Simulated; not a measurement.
# ZnSe: energy over two strains, part 2 of 4

A grid of calculations on ZnSe (F-43m, No. 216; 2 atoms in the cell), to see where the energy is lowest and how it rises around there.

DFT LDA, scalar-relativistic, plane waves, PAW. Earlier steps stand in the parts before.

## Step 3: Relaxing cell and atoms

The input, input.yaml:

```yaml
crystal:
  lattice:
    - [0.0, 2.8338, 2.8338]
    - [2.8338, 0.0, 2.8338]
    - [2.8338, 2.8338, 0.0]
  atoms:
    - { symbol: Zn, position: [0.0, 0.0, 0.0] }
    - { symbol: Se, position: [0.75, 0.75, 0.75] }
basis:
  ecutwfc: 520.0
kpoints:
  mp_grid: { grid: [8, 8, 8] }
hamiltonian:
  xc: lda
  pseudopotentials: { kind: paw, paw: { folder: soft_1 } }
scf:
  occupations: { method: gaussian, width: 0.02 }
output:
  forces: true
  stress: true
  eigenvalues: true
  write_density: true
  write_potential: true
  elf: true
  volumetric_format: npy
relax:
  adjacent_minimum: "off"
  f_tol: 0.005
  max_steps: 80
  cell: { stress_tol: 0.05 }
```

The run is started by

```
> dft run input.yaml --threads 1 --pin off --max-ram 2048MiB --backend cpu --events-out ev --progress --plain --runs-dir out
```

Log:

```text
Warning: <dir> the record states the generating functional pbe (its physics header spells it `PBE`), which answers neither for hamiltonian.xc's functional nor for the lda family's — results may be inconsistent (PPs are generated against a specific XC)
Warning: <dir> the record states the generating functional pbe (its physics header spells it `PBE`), which answers neither for hamiltonian.xc's functional nor for the lda family's — results may be inconsistent (PPs are generated against a specific XC)
Warning: RAYON_NUM_THREADS=1 ignored (pool sized by the plan → 1); use --threads N
Engine: dft, x86_64-unknown-linux-gnu
Pseudopotentials: kind: paw
Pseudopotential: Zn, paw, valence charge 12, recommended cutoff 420 eV (normal), <dir>
Pseudopotential: Se, paw, valence charge 16, recommended cutoff 420 eV (normal), <dir>
Functional definition: SPW92
  exchange = slater_x
  correlation = pw_c
Crystal: 2 atoms, lattice volume = 45.513 Å³
Basis set: ecut = 520 eV, 1243 PW (Γ)
Bands: 18, of which v1, the nominal top of the filled ones, is band 14 counted from 1 (13 counted from 0)
Symmetry: 24 space group operations
Space group: F-43m (ITA 216), of the structure as read, at distance tolerance 3.6e-5 Å
k-points: 29 of 512 (time reversal used)
Non-local potential: Zn, projectors of the file, l = 0: 2, l = 1: 2, l = 2: 3, l = 3: 1
Non-local potential: Se, projectors of the file, l = 0: 2, l = 1: 2, l = 2: 3, l = 3: 1
PAW form: soft (Blöchl's): semilocal exchange-correlation on the pseudo side does not see the compensation charge
PAW frozen core: Zn, regenerated for the run's functional, and the local potential with it (the file was generated under x = pbe(κ = 0.804, μ = 0.2195149727645171), c = pbe(β = 0.06672455060314922))
PAW frozen core: Se, regenerated for the run's functional, and the local potential with it (the file was generated under x = pbe(κ = 0.804, μ = 0.2195149727645171), c = pbe(β = 0.06672455060314922))
PAW one-centre angular grid: Zn, 590 points (default); XC on 64 Gauss nodes
PAW one-centre angular grid: Se, 590 points (default); XC on 64 Gauss nodes
Initial density: superposition of atomic densities (chi_scale 0.1, normalization cell, long waves kept (reshape's long-wave potential 0.00 eV rms))
Initial wavefunctions: pseudopotential atomic-orbital guess
Functional: x = slater, c = lda
SCF iter   1: F=—  HF=-8631.198639 eV  |F-HF|=—  |Δ(HF+E_count)|=         —  Δρ=5.97e-2  dr2=1.04e0  ethr=3.10e-3  ⟨swp⟩=6.1  Hψ=2869  notcnv=0
preconditioner: auto → none  [insulator: Δε(μ)=0.970 eV  Ē_g=12.766 eV  σ=0.020 eV  W_gap=1.00  n_scr=14 (ndim 8)  ℏωp=23.4 eV  f_vac=0.058  D(μ)=0.00/eV (n_scr^D=0)  ε∞_Penn≈4.3]
SCF iter   2: F=—  HF=-8630.932425 eV  |F-HF|=—  |Δ(HF+E_count)|=   2.66e-1  Δρ=2.53e-2  dr2=1.89e-1  ethr=3.10e-3  ⟨swp⟩=3.0  Hψ=1204  notcnv=0
SCF iter   3: F=—  HF=-8630.843608 eV  |F-HF|=—  |Δ(HF+E_count)|=   8.88e-2  Δρ=1.15e-2  dr2=3.12e-2  ethr=6.74e-4  ⟨swp⟩=2.1  Hψ=1101  notcnv=0
SCF iter   4: F=—  HF=-8630.835964 eV  |F-HF|=—  |Δ(HF+E_count)|=   7.64e-3  Δρ=2.94e-3  dr2=2.15e-3  ethr=1.12e-4  ⟨swp⟩=2.0  Hψ=1103  notcnv=0
SCF iter   5: F=—  HF=-8630.836436 eV  |F-HF|=—  |Δ(HF+E_count)|=   4.72e-4  Δρ=1.06e-3  dr2=3.90e-4  ethr=7.66e-6  ⟨swp⟩=2.0  Hψ=899  notcnv=0
SCF iter   6: F=—  HF=-8630.836500 eV  |F-HF|=—  |Δ(HF+E_count)|=   6.37e-5  Δρ=6.50e-5  dr2=1.21e-6  ethr=1.39e-6  ⟨swp⟩=2.0  Hψ=1007  notcnv=0
SCF iter   7: F=—  HF=-8630.836498 eV  |F-HF|=—  |Δ(HF+E_count)|=   1.97e-6  Δρ=3.49e-5  dr2=4.86e-7  ethr=3.57e-10  ⟨swp⟩=11.0  Hψ=5021  notcnv=0
SCF iter   8: F=-8630.836498 eV  HF=-8630.836498 eV  |F-HF|=2.76e-8  |Δ(HF+E_count)|=   2.32e-7  Δρ=1.28e-5  dr2=3.87e-8  ethr=3.57e-10  ⟨swp⟩=6.4  Hψ=3434  notcnv=0
SCF 1 converged in 8 iterations: F = -8630.836498 eV  dr2 = 3.87e-8
relax step   1: F+E_penalty+E_count = -8630.83649774 eV  Δ(F+E_penalty+E_count) = +0.000e0 eV  max|allowed force component| = 1.197e-16 eV/Å  Δτ_max = 0.0000 Å  P = -3.404 GPa  Ω = 45.513 Å³  (8 SCF iters, dr2 threshold 1.00e-7 eV, accepted)
Crystal: 2 atoms, lattice volume = 43.676 Å³
Initial density: handed on by an earlier stage of this run
Initial wavefunctions: those handed on with the density
iter 1 solved again at ethr=3.73e-6 eV; its pass at ethr=3.10e-3 eV (dr2=1.05e-3 eV) is discarded
SCF iter   1: F=—  HF=-8630.862066 eV  |F-HF|=—  |Δ(HF+E_count)|=         —  Δρ=1.42e-3  dr2=1.03e-3  ethr=3.73e-6  ⟨swp⟩=2.2  Hψ=3307  notcnv=0
preconditioner: auto → none  [insulator: Δε(μ)=1.196 eV  Ē_g=12.095 eV  σ=0.020 eV  W_gap=1.00  n_scr=14 (ndim 8)  ℏωp=23.8 eV  f_vac=0.088  D(μ)=0.00/eV (n_scr^D=0)  ε∞_Penn≈4.9]
SCF iter   2: F=—  HF=-8630.861751 eV  |F-HF|=—  |Δ(HF+E_count)|=   3.15e-4  Δρ=7.86e-4  dr2=1.71e-4  ethr=3.69e-6  ⟨swp⟩=2.6  Hψ=845  notcnv=0
SCF iter   3: F=—  HF=-8630.861738 eV  |F-HF|=—  |Δ(HF+E_count)|=   1.27e-5  Δρ=5.57e-4  dr2=8.73e-5  ethr=6.12e-7  ⟨swp⟩=2.0  Hψ=784  notcnv=0
SCF iter   4: F=—  HF=-8630.861698 eV  |F-HF|=—  |Δ(HF+E_count)|=   4.00e-5  Δρ=8.66e-5  dr2=1.57e-6  ethr=3.12e-7  ⟨swp⟩=2.0  Hψ=754  notcnv=0
SCF iter   5: F=-8630.861698 eV  HF=-8630.861698 eV  |F-HF|=1.30e-8  |Δ(HF+E_count)|=   1.59e-8  Δρ=1.14e-5  dr2=4.38e-8  ethr=7.14e-10  ⟨swp⟩=10.5  Hψ=4404  notcnv=0
SCF 2 converged in 5 iterations: F = -8630.861698 eV  dr2 = 4.38e-8
  Residual-converged pass: ⟨swp⟩=1.0  Hψ=639  notcnv=0  max |occ|·‖R‖ = 7.0e-9 eV (tolerance 1.0e-8 eV)  dr2=4.38e-8  dr2_onsite=2.18e-8  max |Δocc| = 0.0e0
relax step   2: F+E_penalty+E_count = -8630.86169810 eV  Δ(F+E_penalty+E_count) = -2.520e-2 eV  max|allowed force component| = 3.686e-17 eV/Å  Δτ_max = 0.0000 Å  P = -0.867 GPa  Ω = 43.676 Å³  energy of the carried Pulay correction = +1.489e-4 eV  (5 SCF iters, dr2 threshold 2.00e-7 eV, accepted)
Crystal: 2 atoms, lattice volume = 43.082 Å³
Basis set: ecut = 520 eV, 1211 PW (Γ)
iter 1 solved again at ethr=5.58e-7 eV; its pass at ethr=3.10e-3 eV (dr2=1.56e-4 eV) is discarded
SCF iter   1: F=—  HF=-8630.863249 eV  |F-HF|=—  |Δ(HF+E_count)|=         —  Δρ=4.87e-4  dr2=1.15e-4  ethr=5.58e-7  ⟨swp⟩=3.0  Hψ=3202  notcnv=0
preconditioner: auto → none  [insulator: Δε(μ)=1.253 eV  Ē_g=12.156 eV  σ=0.020 eV  W_gap=1.00  n_scr=14 (ndim 8)  ℏωp=24.0 eV  f_vac=0.089  D(μ)=0.00/eV (n_scr^D=0)  ε∞_Penn≈4.9]
SCF iter   2: F=—  HF=-8630.863215 eV  |F-HF|=—  |Δ(HF+E_count)|=   3.41e-5  Δρ=2.58e-4  dr2=1.94e-5  ethr=4.10e-7  ⟨swp⟩=2.0  Hψ=759  notcnv=0
SCF iter   3: F=—  HF=-8630.863214 eV  |F-HF|=—  |Δ(HF+E_count)|=   1.64e-6  Δρ=1.81e-4  dr2=8.57e-6  ethr=6.92e-8  ⟨swp⟩=2.0  Hψ=755  notcnv=0
SCF iter   4: F=-8630.863210 eV  HF=-8630.863210 eV  |F-HF|=5.58e-8  |Δ(HF+E_count)|=   3.93e-6  Δρ=2.79e-5  dr2=1.72e-7  ethr=7.14e-10  ⟨swp⟩=8.0  Hψ=4166  notcnv=0
SCF 3 converged in 4 iterations: F = -8630.863210 eV  dr2 = 1.72e-7
relax step   3: F+E_penalty+E_count = -8630.86320954 eV  Δ(F+E_penalty+E_count) = -1.511e-3 eV  max|allowed force component| = 5.378e-17 eV/Å  Δτ_max = 0.0000 Å  P = +0.090 GPa  Ω = 43.082 Å³  energy of the carried Pulay correction = +1.983e-4 eV  (4 SCF iters, dr2 threshold 2.00e-7 eV, accepted)
Crystal: 2 atoms, lattice volume = 43.138 Å³
iter 1 solved again at ethr=5.18e-9 eV; its pass at ethr=3.10e-3 eV (dr2=1.45e-6 eV) is discarded
SCF iter   1: F=—  HF=-8630.863221 eV  |F-HF|=—  |Δ(HF+E_count)|=         —  Δρ=4.69e-5  dr2=1.24e-6  ethr=5.18e-9  ⟨swp⟩=3.3  Hψ=3229  notcnv=0
preconditioner: auto → none  [insulator: Δε(μ)=1.247 eV  Ē_g=12.143 eV  σ=0.020 eV  W_gap=1.00  n_scr=14 (ndim 8)  ℏωp=24.0 eV  f_vac=0.092  D(μ)=0.00/eV (n_scr^D=0)  ε∞_Penn≈4.9]
SCF iter   2: F=—  HF=-8630.863220 eV  |F-HF|=—  |Δ(HF+E_count)|=   4.09e-7  Δρ=2.58e-5  dr2=1.72e-7  ethr=4.43e-9  ⟨swp⟩=2.0  Hψ=729  notcnv=0
SCF iter   3: F=—  HF=-8630.863220 eV  |F-HF|=—  |Δ(HF+E_count)|=   5.78e-8  Δρ=1.37e-5  dr2=6.37e-8  ethr=6.15e-10  ⟨swp⟩=2.0  Hψ=752  notcnv=0
SCF iter   4: F=-8630.863220 eV  HF=-8630.863220 eV  |F-HF|=4.02e-10  |Δ(HF+E_count)|=   2.63e-8  Δρ=1.93e-6  dr2=8.12e-10  ethr=7.27e-11  ⟨swp⟩=6.0  Hψ=3226  notcnv=0
SCF 4 converged in 4 iterations: F = -8630.863220 eV  dr2 = 8.12e-10
relax step   4: F+E_penalty+E_count = -8630.86322029 eV  Δ(F+E_penalty+E_count) = -1.074e-5 eV  max|allowed force component| = 2.168e-17 eV/Å  Δτ_max = 0.0000 Å  P = -0.002 GPa  Ω = 43.138 Å³  energy of the carried Pulay correction = +1.937e-4 eV  (4 SCF iters, dr2 threshold 2.04e-8 eV, accepted)
Initial wavefunctions: pseudopotential atomic-orbital guess (no wavefunctions were taken with the density)
iter 1 solved again at ethr=8.20e-8 eV; its pass at ethr=3.10e-3 eV (dr2=2.30e-5 eV) is discarded
SCF iter   1: F=—  HF=-8630.863016 eV  |F-HF|=—  |Δ(HF+E_count)|=         —  Δρ=3.05e-5  dr2=8.85e-8  ethr=8.20e-8  ⟨swp⟩=3.6  Hψ=4555  notcnv=0
preconditioner: auto → none  [insulator: Δε(μ)=1.247 eV  Ē_g=12.144 eV  σ=0.020 eV  W_gap=1.00  n_scr=14 (ndim 8)  ℏωp=24.0 eV  f_vac=0.092  D(μ)=0.00/eV (n_scr^D=0)  ε∞_Penn≈4.9]
SCF iter   2: F=—  HF=-8630.863016 eV  |F-HF|=—  |Δ(HF+E_count)|=   1.68e-8  Δρ=2.10e-5  dr2=5.97e-8  ethr=3.16e-10  ⟨swp⟩=2.0  Hψ=863  notcnv=0
SCF iter   3: F=—  HF=-8630.863016 eV  |F-HF|=—  |Δ(HF+E_count)|=   3.11e-8  Δρ=1.54e-5  dr2=5.95e-8  ethr=2.13e-10  ⟨swp⟩=2.0  Hψ=754  notcnv=0
SCF iter   4: F=—  HF=-8630.863016 eV  |F-HF|=—  |Δ(HF+E_count)|=   2.78e-8  Δρ=1.20e-6  dr2=1.12e-10  ethr=2.12e-10  ⟨swp⟩=2.0  Hψ=752  notcnv=0
SCF iter   5: F=-8630.863016 eV  HF=-8630.863016 eV  |F-HF|=5.46e-12  |Δ(HF+E_count)|=  8.00e-11  Δρ=2.25e-7  dr2=2.75e-12  ethr=1.00e-12  ⟨swp⟩=6.0  Hψ=2465  notcnv=0
SCF 5 converged in 5 iterations: F = -8630.863016 eV  dr2 = 2.75e-12
relax step   5: F+E_penalty+E_count = -8630.86301591 eV  Δ(F+E_penalty+E_count) = +2.044e-4 eV  max|allowed force component| = 2.855e-18 eV/Å  Δτ_max = 0.0000 Å  P = +0.000 GPa  Ω = 43.138 Å³  stress off target by 3.53e-4 GPa  SCF on the basis re-selected at this cell (its energy is not comparable with the rows above)  (5 SCF iters)
basis re-selected at this cell: Δ(F+E_penalty+E_count) = +2.044e-4 eV, ΔP = +0.002 GPa vs the last step (what re-selecting the basis moved, of the pressure what is left beyond the Pulay correction that the steps carried, after the strain that the cell walked since its last selection, with what the two solves' SCF thresholds leave and, on support functions, any second-order correction that the steps lacked; it is no measure of the basis error at this ecutwfc). This SCF's stress stands 3.53e-4 GPa from its target on what of the cell is left free (relax.cell.stress_tol is 5.00e-2 GPa) and its largest allowed force component is 2.86e-18 eV/Å (relax.f_tol is 5.00e-3 eV/Å): within both
SCF converged after 5 iterations
Free energy (F): -8630.863016 eV
Harris-Foulkes:  -8630.863016 eV  (|F-HF|=5.46e-12)
Internal energy: -8630.863016 eV  (E = F + TS)
E sigma→0 (E₀):  -8630.863016 eV
Fermi energy:    7.581650 eV
--- Per-component energies (eV) ---
  E_band       = -384.599408
  E_kinetic    = 260.562660
  E_local      = -4768.907487  (includes V_loc(G=0)·N_el)
  E_nonlocal   = 472.280751
  E_hartree    = 2206.019626
  E_xc         = -163.114061
  E_vxc        = -142.986955  (∫ρ·V_xc dr)
  E_paw        = -3871.475837  (= ΣΔE_a)
  E_vpaw       = -617.587763  (= ΣTr[D̂ρ^β])
  E_aug_tail   = 0.000089  (compensation charges beyond the density's cutoff)
  E_ewald      = -2770.003260
  E_core_change = 3.774503  (= ΣΔE_core)
  E_smearing   = -0.000000  (= −TS)
  E_closure    = 0.000000  (closes the sum)
  Σ components = -8630.863016   (vs F -8630.863016, Δ=0.00e0)
--- Forces (eV/Å), atoms counted from 1 ---
  atom   1  Zn     0.00000000     0.00000000     0.00000000
  atom   2  Se     0.00000000     0.00000000    -0.00000000
  max |Σ_I F_I| component: 8.17e-18 eV/Å
--- Stress (GPa, compression-positive) ---
        0.000353      -0.000000      -0.000000
       -0.000000       0.000353       0.000000
       -0.000000       0.000000       0.000353
  P = ⅓ Tr σ = 0.0004 GPa (0.004 kbar)
--- Band table (eV; the first three rows and the last of 29) ---
  k-point 0: bands = ["-40.2138", "-40.2138", "-40.2138", "-40.2085", "-40.2085", "-6.7283", "0.0896", "0.0896", "0.0896", "0.5002", "0.5002", "6.9579", "6.9579", "6.9579", "8.2051", "12.6542", "12.6542", "12.6542"]
  k-point 1: bands = ["-40.2138", "-40.2138", "-40.2138", "-40.2085", "-40.2085", "-6.6161", "0.0932", "0.1072", "0.1072", "0.4985", "0.4985", "5.5432", "6.7881", "6.7881", "9.2307", "12.6071", "12.9275", "12.9275"]
  k-point 2: bands = ["-40.2139", "-40.2137", "-40.2137", "-40.2085", "-40.2085", "-6.3229", "0.1427", "0.1458", "0.1458", "0.4999", "0.4999", "3.7028", "6.4295", "6.4295", "9.6499", "13.3243", "13.3243", "13.5125"]
  k-point 28: bands = ["-40.2139", "-40.2137", "-40.2134", "-40.2085", "-40.2084", "-5.5276", "0.2080", "0.3193", "0.4573", "0.4664", "0.8461", "1.9408", "3.9330", "4.0000", "12.3061", "12.6447", "13.8862", "14.5190"]
--- Relaxed structure (4 steps of the walk, 4 accepted, 1 SCFs on fresh bases) ---
  F+E_penalty+E_count = -8630.86301591 eV   max|allowed force component| = 2.855e-18 eV/Å   (the final SCF, on the basis selected at the relaxed cell)
  cell:  # Å, volume = 43.1375 Å³
    - [-2.643224242064586e-34, 2.783609661080225, 2.783609661080225]
    - [2.783609661080225, 4.369281518207969e-33, 2.783609661080225]
    - [2.783609661080225, 2.783609661080225, 4.639973157455548e-33]
  atoms:
    - { symbol: Zn, position: [5.376848933565742e-34, -5.950285093695861e-34, -6.849376357109751e-34] }
    - { symbol: Se, position: [0.7500000000000001, 0.7500000000000001, 0.7500000000000001] }
```

Wall time 19 s (1 thread of Intel Xeon 6975P-C (Granite Rapids), shared host); peak memory 0.42 GiB.

The steps of the relaxation:

```
step  E - E(step 1) (eV/cell)  largest force component (eV/Å)  pressure (GPa)  volume (Å³)
   1                   0.0000                          0.0000           -3.40        45.51
   2                  -0.0252                          0.0000           -0.87        43.68
   3                  -0.0267                          0.0000            0.09        43.08
   4                  -0.0267                          0.0000            0.00        43.14
   5                  -0.0265                          0.0000            0.00        43.14
```

Step 1 is the start. Step 5 repeats the geometry before it on a plane-wave basis chosen anew for that cell, so its energy need not be comparable with the rows above.

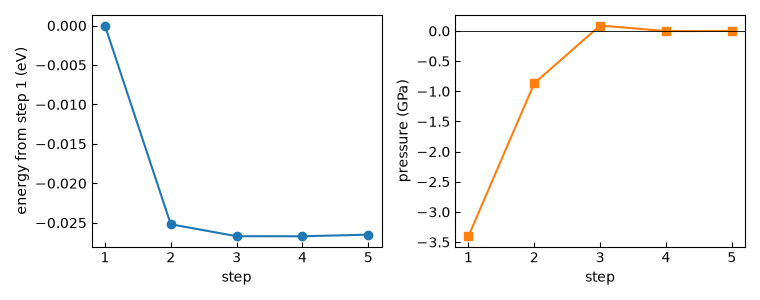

Energy and pressure along the relaxation.

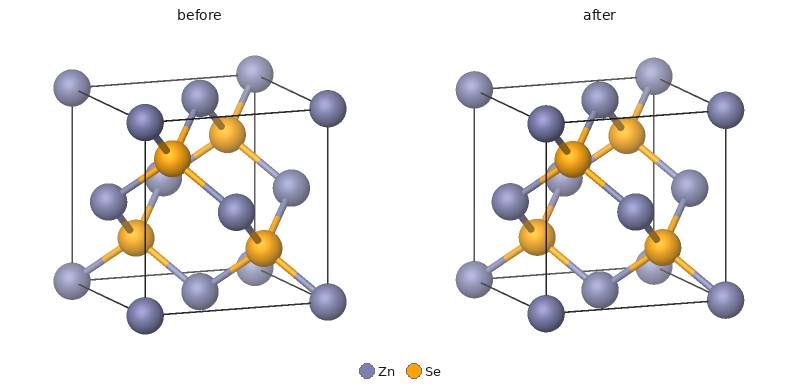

Before and after, at one scale. The change is too small to see at this scale.

Lengths and angles in the start's conventional setting:

|  | before | after | change |
| --- | --- | --- | --- |
| a (Å) | 5.668 | 5.567 | -1.8 % |
| b (Å) | 5.668 | 5.567 | -1.8 % |
| c (Å) | 5.668 | 5.567 | -1.8 % |
| volume (Å³/atom) | 22.76 | 21.57 | -5.2 % |
| shortest distance (Å) | 2.454 | 2.411 | -1.8 % |
| space group (0.01 Å) | F-43m | F-43m | same |

Forces and stress were held to the start's 24 operations: a distortion of lower symmetry was not tested.

The maps below are laid out on this run's own conventional cell (a, b, c = 5.567, 5.567, 5.567 Å).

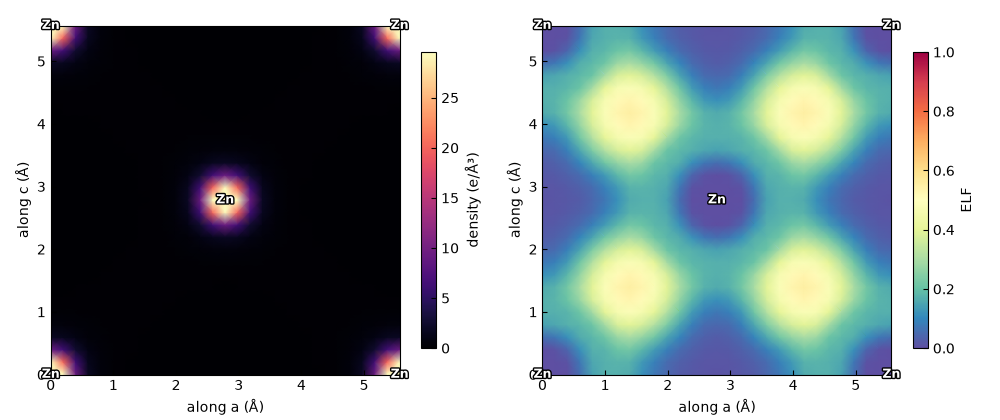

Density (left) and ELF (right) in a lattice plane of the grid's cell (edges 5.57 and 5.57 Å, at 0.000 of the third edge), which holds Zn. Only atoms in the plane are labelled; the density scale stops at 29.56 e/Å³. Both are smooth fields of the valence electrons: close to the nuclei they are not physical.

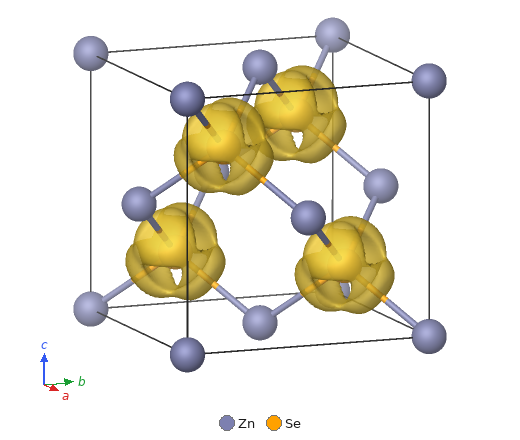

Surface of ELF = 0.76, drawn in one cell.

Maxima of ELF outside the ion cores: 0.82 on the Se–Zn line, 0.9 Å from Se.

## Step 4: Reference run

The input, input.yaml:

```yaml
crystal:
  lattice:
    - [0.0, 2.7836096611, 2.7836096611]
    - [2.7836096611, 0.0, 2.7836096611]
    - [2.7836096611, 2.7836096611, 0.0]
  atoms:
    - { symbol: Zn, position: [0.0, 0.0, 0.0] }
    - { symbol: Se, position: [0.75, 0.75, 0.75] }
basis:
  ecutwfc: 520.0
kpoints:
  mp_grid: { grid: [8, 8, 8] }
hamiltonian:
  xc: lda
  pseudopotentials: { kind: paw, paw: { folder: soft_1 } }
scf:
  occupations: { method: gaussian, width: 0.05 }
output:
  forces: true
  stress: true
  eigenvalues: true
  write_density: true
  write_potential: true
  elf: true
  volumetric_format: npy
```

The run is started by

```
> dft run input.yaml --threads 1 --pin off --max-ram 2048MiB --backend cpu --events-out ev --progress --plain --runs-dir out
```

Log (excerpt; [...] marks lines left out):

```text
Warning: <dir> the record states the generating functional pbe (its physics header spells it `PBE`), which answers neither for hamiltonian.xc's functional nor for the lda family's — results may be inconsistent (PPs are generated against a specific XC)
[...]
Warning: RAYON_NUM_THREADS=1 ignored (pool sized by the plan → 1); use --threads N
[...]
Pseudopotentials: kind: paw
Pseudopotential: Zn, paw, valence charge 12, recommended cutoff 420 eV (normal), <dir>
Pseudopotential: Se, paw, valence charge 16, recommended cutoff 420 eV (normal), <dir>
Functional definition: SPW92
[...]
Fermi energy:    7.582573 eV
[...]
--- Forces (eV/Å), atoms counted from 1 ---
  atom   1  Zn    -0.00000000     0.00000000     0.00000000
  atom   2  Se     0.00000000     0.00000000     0.00000000
[...]
--- Stress (GPa, compression-positive) ---
        0.000024      -0.000000      -0.000000
        0.000000       0.000024       0.000000
       -0.000000       0.000000       0.000024
  P = ⅓ Tr σ = 0.0000 GPa (0.000 kbar)
--- Band table (eV; the first three rows and the last of 29) ---
  k-point 0: bands = ["-40.2141", "-40.2141", "-40.2141", "-40.2087", "-40.2087", "-6.7284", "0.0899", "0.0899", "0.0899", "0.5005", "0.5005", "6.9579", "6.9579", "6.9579", "8.2051", "12.6543", "12.6543", "12.6543"]
[...]
```

Wall time 2.6 s (1 thread of Intel Xeon 6975P-C (Granite Rapids), shared host); peak memory 0.39 GiB.

Axes a, b and c in the maps are those of this run's conventional cell (a, b, c = 5.567, 5.567, 5.567 Å).

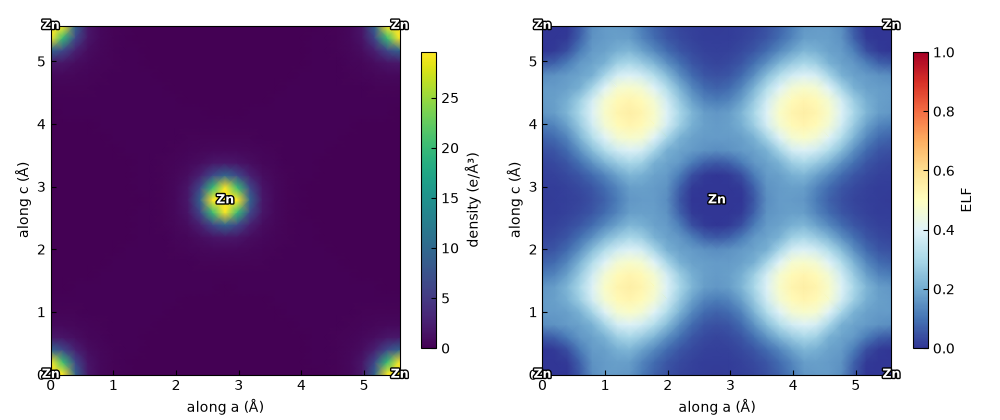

Density (left) and ELF (right) in a lattice plane of the grid's cell (edges 5.57 and 5.57 Å, at 0.000 of the third edge), which holds Zn. Only atoms in the plane are labelled; the density scale stops at 29.56 e/Å³. Both are smooth fields of the valence electrons: close to the nuclei they are not physical.

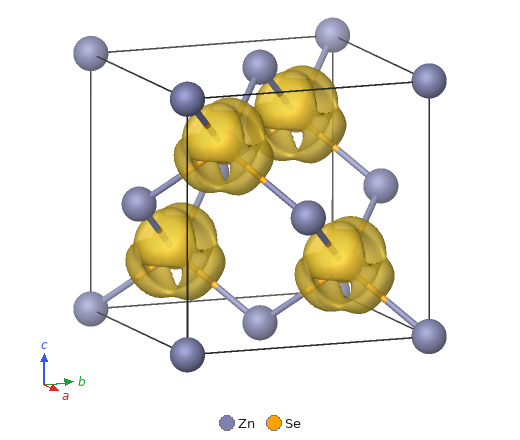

Surface of ELF = 0.76, drawn in one cell.

Outside the cores ELF peaks at 0.82 on the Se–Zn line, 0.9 Å from Se.

## Step 5: Setting up the map

The energy is mapped over two homogeneous strains; x, y and z are the crystal's own axes (z along the conventional c), which in the input's Cartesian frame point along (1.00, 0.00, 0.00), (0.00, 0.00, -1.00), (0.00, 1.00, 0.00).

- strain +e along x and -e along y: 9 values from −4 to 4 %
- strain +e along z and -e/2 along x and y: 9 values from −11.00 to 11.00 %

Nothing else is relaxed (symmetry fixes all fractional coordinates). Energies count from the relaxed crystal. Points are written as (first, second).

Below, 8 of the grid's runs; all are launched alike.

(Part 2 of 4 ends here.)
